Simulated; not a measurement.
**Fe2B (I4/mcm): from the first guess to the electronic structure**

Aim: bring Fe2B (I4/mcm) to zero pressure, then compute its bands, density of states and charges.

The COD entry's cell or inner coordinates are ideal or old and differ from later refinements, so a difference from it is no clean test against experiment.

Program: an electronic-structure code. Level of theory: DFT PBE, scalar-relativistic, plane waves, PAW. These are calculated values, not measurements.

**What was measured.**

The magnetic data come from Fe₂B crystallites in rapidly cooled, partly amorphous Fe₆₁Co₁₀B₂₀W₁Y₈₋ₓPtₓ plates. Transmission Mössbauer spectroscopy gives ⁵⁷Fe hyperfine fields of 22.89 ± 0.02, 22.84 ± 0.03 and 22.66 ± 0.02 T for x = 3, 4 and 5 [1], falling as platinum replaces yttrium. Each is the field of one sextet, fitted beside an amorphous component and sextets of α-(Fe,Co) and Fe–Pt phases [1]. The fields lie slightly below the roughly 24 T usual for pure Fe₂B at room temperature. Thermal loss of magnetisation makes a measured field smaller in magnitude than its zero-kelvin counterpart.

The Curie temperature of the Fe₂B phase, from magnetisation curves taken with a Faraday balance, ranges from 1009 to 1018 K over the same alloys, around a quoted literature value of 1015 K [1]. The small differences are attributed to the absence of annealing and to possible additional elements in the crystallites [1].

Nanoindentation with a Berkovich tip gives an average Young's modulus of 340 ± 17 GPa for the inner, chromium-containing Fe₂B zone of a boride layer on X165CrV12 steel, borided at 1223 K for 9 h [2]. Thermal softening places a measured modulus below the static-lattice one.

Sources

[1] "Evolution of the Structural and Magnetic Properties of Bulk Fe61Co10B20W1Y8−XPtx Alloys through the Partial Substitution of Pt for Y" (2020, doi:10.3390/ma13214962)
[2] "Growth Kinetics, Microstructure Evolution, and Some Mechanical Properties of Boride Layers Produced on X165CrV12 Tool Steel" (2022, doi:10.3390/ma16010026)

Compared below:

From a printed reference work, data compilation, original work of 1968, for a bulk crystal of Fe2B: lattice constant a 5.1087 Å; lattice constant c 4.2497 Å.

How close the calculation comes is told below.

### Step 1. The structure to begin with

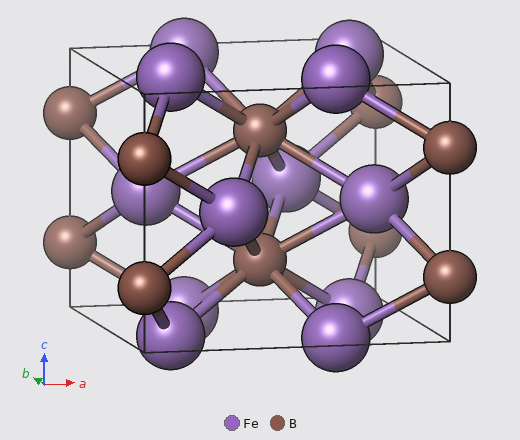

Start, viewed slightly off an axis; iron purple, boron brown. Atoms on the faces are drawn again on the opposite ones. The cell drawn here is the conventional one.

As a file:

```
CELL_PARAMETERS angstrom
-2.54950 2.54950 2.12000
2.54950 -2.54950 2.12000
2.54950 2.54950 -2.12000
ATOMIC_POSITIONS crystal
Fe 0.16700 0.66700 0.83400
Fe 0.33300 0.16700 0.50000
Fe 0.83300 0.33300 0.16600
Fe 0.66700 0.83300 0.50000
B 0.75000 0.75000 0.00000
B 0.25000 0.25000 0.00000
```

The moments start at Fe 2.50 μB.

### Step 2. Relaxing cell and atoms

File input.yaml:

```yaml
crystal:
  lattice:
    - [-2.5495, 2.5495, 2.12]
    - [2.5495, -2.5495, 2.12]
    - [2.5495, 2.5495, -2.12]
  atoms:
    - { symbol: Fe, position: [0.167, 0.667, 0.834], spin: 2.5 }
    - { symbol: Fe, position: [0.333, 0.167, 0.5], spin: 2.5 }
    - { symbol: Fe, position: [0.833, 0.333, 0.166], spin: 2.5 }
    - { symbol: Fe, position: [0.667, 0.833, 0.5], spin: 2.5 }
    - { symbol: B, position: [0.75, 0.75, 0.0] }
    - { symbol: B, position: [0.25, 0.25, 0.0] }
basis:
  ecutwfc: 420
  ecutrho_ratio: 4
kpoints:
  mp_grid: { grid: [12, 12, 12] }
hamiltonian:
  xc: pbe
scf:
  occupations: { method: gaussian, width: 0.05 }
output:
  forces: true
  stress: true
  eigenvalues: true
  populations: true
magnetization:
  spin_polarized: true
relax:
  f_tol: 0.01
  max_steps: 60
  cell: { stress_tol: 0.04 }
```

On the command line:

```console
dft run input.yaml --threads 4 --pin off --max-ram 10240MiB --backend cpu --events-out ev --progress --plain --runs-dir out
```

Standard output:

```text
Warning: RAYON_NUM_THREADS=4 ignored (pool sized by the plan → 4); use --threads N
Engine: dft, aarch64-unknown-linux-gnu
Pseudopotentials: kind: paw
Pseudopotential: Fe, paw, valence charge 16, recommended cutoff 420 eV (normal), Fe.paw
Pseudopotential: B, paw, valence charge 3, recommended cutoff 420 eV (normal), B.paw
Functional definition: PBE
  parameter kappa = 0.804
  parameter beta = 0.06672455060314922
  exchange = pbe_x(kappa = kappa, mu = beta*pi^2/3)
  correlation = pbe_c(beta = beta)
Crystal: 6 atoms, lattice volume = 55.120 Å³
Basis set: ecut = 420 eV, 1039 PW (Γ), exchange–correlation on 60×60×60 points (8 copies of the dense FFT grid, shifted against one another)
Bands: 48, of which v1, the nominal top of the filled ones, is band 35 counted from 1 (34 counted from 0)
Symmetry: 16 space group operations
Space group: I4/mcm (ITA 140), of the structure as read, at distance tolerance 3.8e-5 Å
Magnetic group: BNS 140.541 (UNI 1201), of the structure as read, at distance tolerance 3.8e-5 Å
k-points: 163 of 1728
Non-local potential: Fe, projectors of the file, l = 0: 3, l = 1: 2, l = 2: 3, l = 3: 1
Non-local potential: B, projectors of the file, l = 0: 2, l = 1: 2, l = 2: 1
PAW form: soft (Blöchl's): semilocal exchange-correlation on the pseudo side does not see the compensation charge
PAW one-centre angular grid: Fe, 590 points (default); XC on 64 Gauss nodes
PAW one-centre angular grid: B, 110 points (default); XC on 64 Gauss nodes
Initial density: superposition of atomic densities (chi_scale 0.1, normalization cell)
Starting moments: Σ|m| = 10 μB on 4 of 6 sites
Initial wavefunctions: pseudopotential atomic-orbital guess
Functional: x = pbe(κ = 0.804, μ = 0.2195149727645171), c = pbe(β = 0.06672455060314922)
SCF iter   1: F=—  HF=-18237.113377 eV  |F-HF|=—  |Δ(HF+E_count)|=         —  Δρ=8.71e-2 (↑7.68e-2 ↓8.71e-2)  dr2=1.26e1  dr2_m=1.17e-1  M=8.634 μB ∫|m|=9.218 μB  β_m=0.30  ethr=3.10e-3  ⟨swp⟩=5.6  Hψ=49042  notcnv=0  defer=23
Mixer restart at iter 1: flushing history
preconditioner: auto → Kerker (q_TF=auto, 2.839 Å⁻¹)  [metal: Δε(μ)=0.004 eV  Ē_g=8.018 eV  σ=0.050 eV  W_gap=0.04  n_scr=16 (ndim 8)  ℏωp=30.8 eV  f_vac=0.000  D(μ)=4.34/eV (n_scr^D=46)]
spin=Collinear: Kerker preconditioning applied to the charge; magnetization (m = ρ↑ − ρ↓) channel mixes plain (no charge-response kernel on spin).
SCF iter   2: F=—  HF=-18233.233562 eV  |F-HF|=—  |Δ(HF+E_count)|=    3.88e0  Δρ=3.90e-2 (↑1.93e-2 ↓3.90e-2)  dr2=1.71e0  dr2_m=1.28e-1  M=8.733 μB ∫|m|=9.406 μB  β_m=0.37  ethr=3.10e-3  ⟨swp⟩=3.4  Hψ=30983  notcnv=0  defer=1341
SCF iter   3: F=—  HF=-18233.942243 eV  |F-HF|=—  |Δ(HF+E_count)|=   7.09e-1  Δρ=1.40e-2 (↑1.40e-2 ↓1.11e-2)  dr2=7.80e-2  dr2_m=4.49e-2  M=8.592 μB ∫|m|=9.377 μB  β_m=0.55  ethr=2.44e-3  ⟨swp⟩=2.0  Hψ=19965  notcnv=0  defer=1360
SCF iter   4: F=—  HF=-18235.312119 eV  |F-HF|=—  |Δ(HF+E_count)|=         —  Δρ=2.18e-2 (↑1.01e-2 ↓2.18e-2)  dr2=1.21e-1  dr2_m=1.15e-1  M=7.903 μB ∫|m|=8.790 μB  β_m=0.55  ethr=1.11e-4  ⟨swp⟩=3.0  Hψ=32226  notcnv=0  defer=1343
Mixer restart at iter 4: flushing history
SCF iter   5: F=—  HF=-18235.562810 eV  |F-HF|=—  |Δ(HF+E_count)|=   2.51e-1  Δρ=1.38e-2 (↑9.27e-3 ↓1.38e-2)  dr2=4.16e-2  dr2_m=6.22e-2  M=7.755 μB ∫|m|=8.653 μB  β_m=0.78  ethr=1.11e-4  ⟨swp⟩=3.1  Hψ=26651  notcnv=0  defer=1343
SCF iter   6: F=—  HF=-18235.646112 eV  |F-HF|=—  |Δ(HF+E_count)|=   8.33e-2  Δρ=5.95e-3 (↑5.95e-3 ↓3.87e-3)  dr2=4.03e-2  dr2_m=6.35e-4  M=7.631 μB ∫|m|=8.542 μB  β_m=0.65  ethr=5.94e-5  ⟨swp⟩=2.1  Hψ=26228  notcnv=0  defer=1374
SCF iter   7: F=—  HF=-18235.624169 eV  |F-HF|=—  |Δ(HF+E_count)|=   2.19e-2  Δρ=2.02e-3 (↑2.02e-3 ↓1.60e-3)  dr2=2.68e-3  dr2_m=1.32e-4  M=7.556 μB ∫|m|=8.461 μB  β_m=0.74  ethr=5.76e-5  ⟨swp⟩=2.4  Hψ=27711  notcnv=0  defer=1375
SCF iter   8: F=—  HF=-18235.631443 eV  |F-HF|=—  |Δ(HF+E_count)|=   7.27e-3  Δρ=1.49e-3 (↑1.49e-3 ↓9.87e-4)  dr2=2.00e-3  dr2_m=3.65e-5  M=7.579 μB ∫|m|=8.479 μB  β_m=0.87  ethr=3.82e-6  ⟨swp⟩=2.0  Hψ=24125  notcnv=0  defer=1384
SCF iter   9: F=—  HF=-18235.631999 eV  |F-HF|=—  |Δ(HF+E_count)|=   5.56e-4  Δρ=1.74e-4 (↑1.74e-4 ↓1.17e-4)  dr2=3.62e-5  dr2_m=6.28e-7  M=7.593 μB ∫|m|=8.494 μB  β_m=0.94  ethr=2.86e-6  ⟨swp⟩=2.3  Hψ=24393  notcnv=0  defer=1384
SCF iter  10: F=—  HF=-18235.632008 eV  |F-HF|=—  |Δ(HF+E_count)|=   8.50e-6  Δρ=2.65e-5 (↑2.65e-5 ↓2.57e-5)  dr2=2.02e-6  dr2_m=8.71e-9  M=7.595 μB ∫|m|=8.496 μB  β_m=0.97  ethr=5.17e-8  ⟨swp⟩=2.2  Hψ=24461  notcnv=0  defer=1384
SCF iter  11: F=—  HF=-18235.632007 eV  |F-HF|=—  |Δ(HF+E_count)|=   2.49e-7  Δρ=7.25e-6 (↑7.25e-6 ↓3.80e-6)  dr2=1.87e-8  dr2_m=5.67e-9  M=7.595 μB ∫|m|=8.496 μB  β_m=0.98  ethr=2.89e-9  ⟨swp⟩=2.0  Hψ=21222  notcnv=0  defer=1384
SCF iter  12: F=-18235.632007 eV  HF=-18235.632007 eV  |F-HF|=6.15e-8  |Δ(HF+E_count)|=   4.09e-8  Δρ=6.29e-6 (↑5.17e-6 ↓6.29e-6)  dr2=6.94e-8  dr2_m=2.48e-10  M=7.595 μB ∫|m|=8.496 μB  ethr=2.68e-11  ⟨swp⟩=7.2  Hψ=59279  notcnv=0
SCF 1 converged in 12 iterations: F = -18235.632007 eV  dr2 = 6.94e-8
relax step   1: F+E_penalty+E_count = -18235.63200742 eV  Δ(F+E_penalty+E_count) = +0.000e0 eV  max|allowed force component| = 8.671e-3 eV/Å  Δτ_max = 0.0000 Å  P = -4.675 GPa  Ω = 55.120 Å³  (12 SCF iters, dr2 threshold 1.00e-7 eV, accepted)
[... 18 lines left out ...]
relax step   2: F+E_penalty+E_count = -18235.64722985 eV  Δ(F+E_penalty+E_count) = -1.522e-2 eV  max|allowed force component| = 6.684e-3 eV/Å  Δτ_max = 0.0012 Å  P = -2.457 GPa  Ω = 54.534 Å³  energy of the carried Pulay correction = +5.355e-4 eV  (8 SCF iters, dr2 threshold 6.00e-7 eV, accepted)
[... 19 lines left out ...]
relax step   3: F+E_penalty+E_count = -18235.65312646 eV  Δ(F+E_penalty+E_count) = -5.897e-3 eV  max|allowed force component| = 2.808e-3 eV/Å  Δτ_max = 0.0015 Å  P = +0.181 GPa  Ω = 53.893 Å³  energy of the carried Pulay correction = +1.127e-3 eV  (10 SCF iters, dr2 threshold 6.00e-7 eV, accepted)
[... 12 lines left out ...]
relax step   4: F+E_penalty+E_count = -18235.65311887 eV  Δ(F+E_penalty+E_count) = +7.593e-6 eV  max|allowed force component| = 1.362e-4 eV/Å  Δτ_max = 0.0003 Å  P = -0.003 GPa  Ω = 53.937 Å³  energy of the carried Pulay correction = +1.087e-3 eV  (7 SCF iters, dr2 threshold 1.33e-7 eV, accepted)
[... 12 lines left out ...]
relax step   5: F+E_penalty+E_count = -18235.65211794 eV  Δ(F+E_penalty+E_count) = +1.001e-3 eV  max|allowed force component| = 9.621e-5 eV/Å  Δτ_max = 0.0000 Å  P = -0.014 GPa  Ω = 53.937 Å³  stress off target by 1.50e-2 GPa  SCF on the basis re-selected at this cell (its energy is not comparable with the rows above)  (7 SCF iters)
basis re-selected at this cell: Δ(F+E_penalty+E_count) = +1.001e-3 eV, ΔP = -0.011 GPa vs the last step (what re-selecting the basis moved, of the pressure what is left beyond the Pulay correction that the steps carried, after the strain that the cell walked since its last selection, with what the two solves' SCF thresholds leave and, on support functions, any second-order correction that the steps lacked; it is no measure of the basis error at this ecutwfc). This SCF's stress stands 1.50e-2 GPa from its target on what of the cell is left free (relax.cell.stress_tol is 4.00e-2 GPa) and its largest allowed force component is 9.62e-5 eV/Å (relax.f_tol is 1.00e-2 eV/Å): within both
SCF converged after 7 iterations
Magnetization: 7.3310 μB (38.6655 up, 31.3345 down)
Absolute magnetization: 8.1885 μB (∫|ρ↑−ρ↓|, with the PAW one-centre terms)
Spin contamination: 0.1387 ħ² per cell (⟨S²⟩ above its minimum at these occupations)
Per-site moments (μB) at R_I (Å): [(1.8772661598576421, 0.8904450836332214), (1.8772661598576412, 0.8904450836332216), (1.8772661598576408, 0.8904450836332216), (1.8772661598576414, 0.8904450836332216), (-0.11878739668553347, 0.8728184981933234), (-0.11878739668553326, 0.8728184981933234)]
Free energy (F): -18235.652118 eV
Harris-Foulkes:  -18235.652118 eV  (|F-HF|=3.64e-12)
Internal energy: -18235.646983 eV  (E = F + TS)
E sigma→0 (E₀):  -18235.649551 eV
Entropy (-TS):   -0.005135 eV (-0.856 meV/atom)
Fermi energy:    18.825312 eV
--- Per-component energies (eV) ---
  E_band       = -784.141299
  E_kinetic    = 1507.382942
  E_local      = -8683.581578  (includes V_loc(G=0)·N_el)
  E_nonlocal   = 885.920588
  E_hartree    = 3692.651360
  E_xc         = -540.706019
  E_vxc        = -690.265313  (∫ρ·V_xc dr)
  E_paw        = -5615.489055  (= ΣΔE_a)
  E_vpaw       = -1188.904640  (= ΣTr[D̂ρ^β])
  E_aug_tail   = 0.003826  (compensation charges beyond the density's cutoff)
  E_ewald      = -9481.829047
  E_smearing   = -0.005135  (= −TS)
  E_closure    = 0.000000  (closes the sum)
  Σ components = -18235.652118   (vs F -18235.652118, Δ=0.00e0)
--- Forces (eV/Å), atoms counted from 1 ---
  atom   1  Fe    -0.00009621    -0.00009621     0.00000000
  atom   2  Fe    -0.00009621     0.00009621    -0.00000000
  atom   3  Fe     0.00009621     0.00009621    -0.00000000
  atom   4  Fe     0.00009621    -0.00009621     0.00000000
  atom   5  B      0.00000000     0.00000000     0.00000000
  atom   6  B     -0.00000000    -0.00000000    -0.00000000
  max |Σ_I F_I| component: 6.94e-17 eV/Å
--- Stress (GPa, compression-positive) ---
       -0.013376      -0.000000      -0.000000
       -0.000000      -0.013376       0.000000
       -0.000000       0.000000      -0.014953
  P = ⅓ Tr σ = -0.0139 GPa (-0.139 kbar)
--- Band table (eV; the first three rows and the last of 326) ---
  k-point 0 ↑: bands = ["-69.4212", "-69.3757", "-69.3339", "-69.3339", "-35.5554", "-35.5554", "-35.5326", "-35.5326", "-35.5218", "-35.4845", "-35.4501", "-35.4201", "-35.3655", "-35.2672", "-35.1971", "-35.1971", "6.5311", "12.0569", "13.7556", "13.7835", "14.1635", "14.1635", "14.7076", "14.9451", "14.9451", "15.0788", "15.0788", "15.4722", "16.3024", "16.4764", "16.8083", "16.9948", "16.9948", "17.2460", "17.8318", "17.8318", "18.2212", "19.3002", "20.3989", "20.3989", "21.8263", "21.8263", "23.1682", "23.1921", "24.1270", "27.3219", "27.6409", "27.6409"]
[... 3 lines left out ...]
--- Relaxed structure (4 steps of the walk, 4 accepted, 1 SCFs on fresh bases) ---
  F+E_penalty+E_count = -18235.65211794 eV   max|allowed force component| = 9.621e-5 eV/Å   (the final SCF, on the basis selected at the relaxed cell)
  cell:  # Å, volume = 53.9370 Å³
    - [-2.5244296713768906, 2.5244296713768906, 2.115923631983814]
    - [2.5244296713768906, -2.5244296713768906, 2.115923631983814]
    - [2.5244296713768906, 2.5244296713768906, -2.115923631983814]
  atoms:
    - { symbol: Fe, position: [0.16665570623084577, 0.6666557062308457, 0.8333114124616914] }
    - { symbol: Fe, position: [0.33334429376915425, 0.16665570623084575, 0.5] }
    - { symbol: Fe, position: [0.8333442937691542, 0.33334429376915425, 0.1666885875383085] }
    - { symbol: Fe, position: [0.6666557062308458, 0.8333442937691542, 0.5] }
    - { symbol: B, position: [0.75, 0.75, 1.1517477481133181e-20] }
    - { symbol: B, position: [0.25, 0.25, 1.1517477481133192e-20] }
--- Löwdin populations: 6 sites ---
  site symbol       q [e]    m [muB]
     0     Fe     15.4866     1.9560
     1     Fe     15.4866     1.9560
     2     Fe     15.4866     1.9560
     3     Fe     15.4866     1.9560
     4      B      3.7399    -0.1985
     5      B      3.7399    -0.1985
  spilling = 0.008198 (of n_electrons = 70.000000)
```

Run time: 87 s. Hardware: 4 threads of Arm Neoverse V1, shared host; peak memory 0.89 GiB.

Relaxation path:

| step | energy from step 1 (meV/atom) | largest force component (eV/Å) | pressure (GPa) | volume (Å³/atom) |
| --- | --- | --- | --- | --- |
| 1 | 0.0 | 0.009 | -4.67 | 9.187 |
| 2 | -2.5 | 0.007 | -2.46 | 9.089 |
| 3 | -3.5 | 0.003 | 0.18 | 8.982 |
| 4 | -3.5 | 0.000 | 0.00 | 8.989 |
| 5 | -3.4 | 0.000 | -0.01 | 8.989 |

Step 1 is the start. Step 5 repeats the geometry before it on a plane-wave basis chosen anew for the final cell, which shifts the energy by +0.2 meV/atom. The run keeps the 16 symmetry operations that it found, so it can't reach a distortion that breaks them.

This gives: volume 8.989 Å³/atom, pressure -0.01 GPa, metallic, moments in the atoms' spheres Fe 1.88; B -0.12 μB.

### Step 3. The cell, before and after

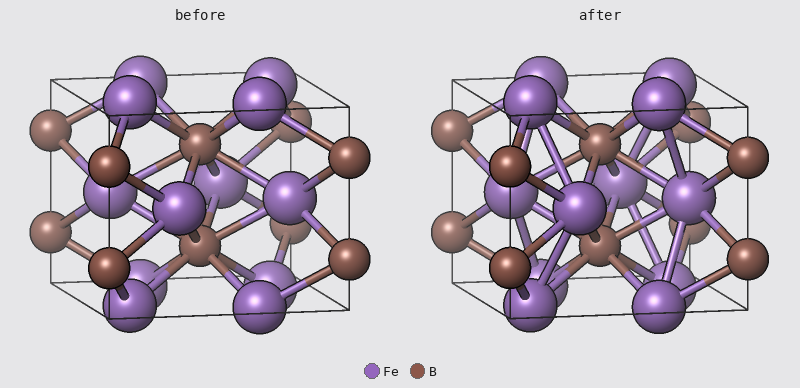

The structure before (left) and after (right), at one scale. Drawn in the start's conventional cell.

How the cell compares, before and after:

| cell as typed | before | after | change |
| --- | --- | --- | --- |
| a (Å) | 4.183 | 4.150 | -0.8 % |
| b (Å) | 4.183 | 4.150 | -0.8 % |
| c (Å) | 4.183 | 4.150 | -0.8 % |
| α (°) | 104.89 | 105.07 | +0.18° |
| β (°) | 104.89 | 105.07 | +0.18° |
| γ (°) | 119.09 | 118.69 | -0.40° |
| volume (Å³/atom) | 9.187 | 8.989 | -2.1 % |
| shortest distance (Å) | 2.120 | 2.116 | -0.2 % |
| space group | I4/mcm | I4/mcm | same |

(Part 1 of 2 ends here.)
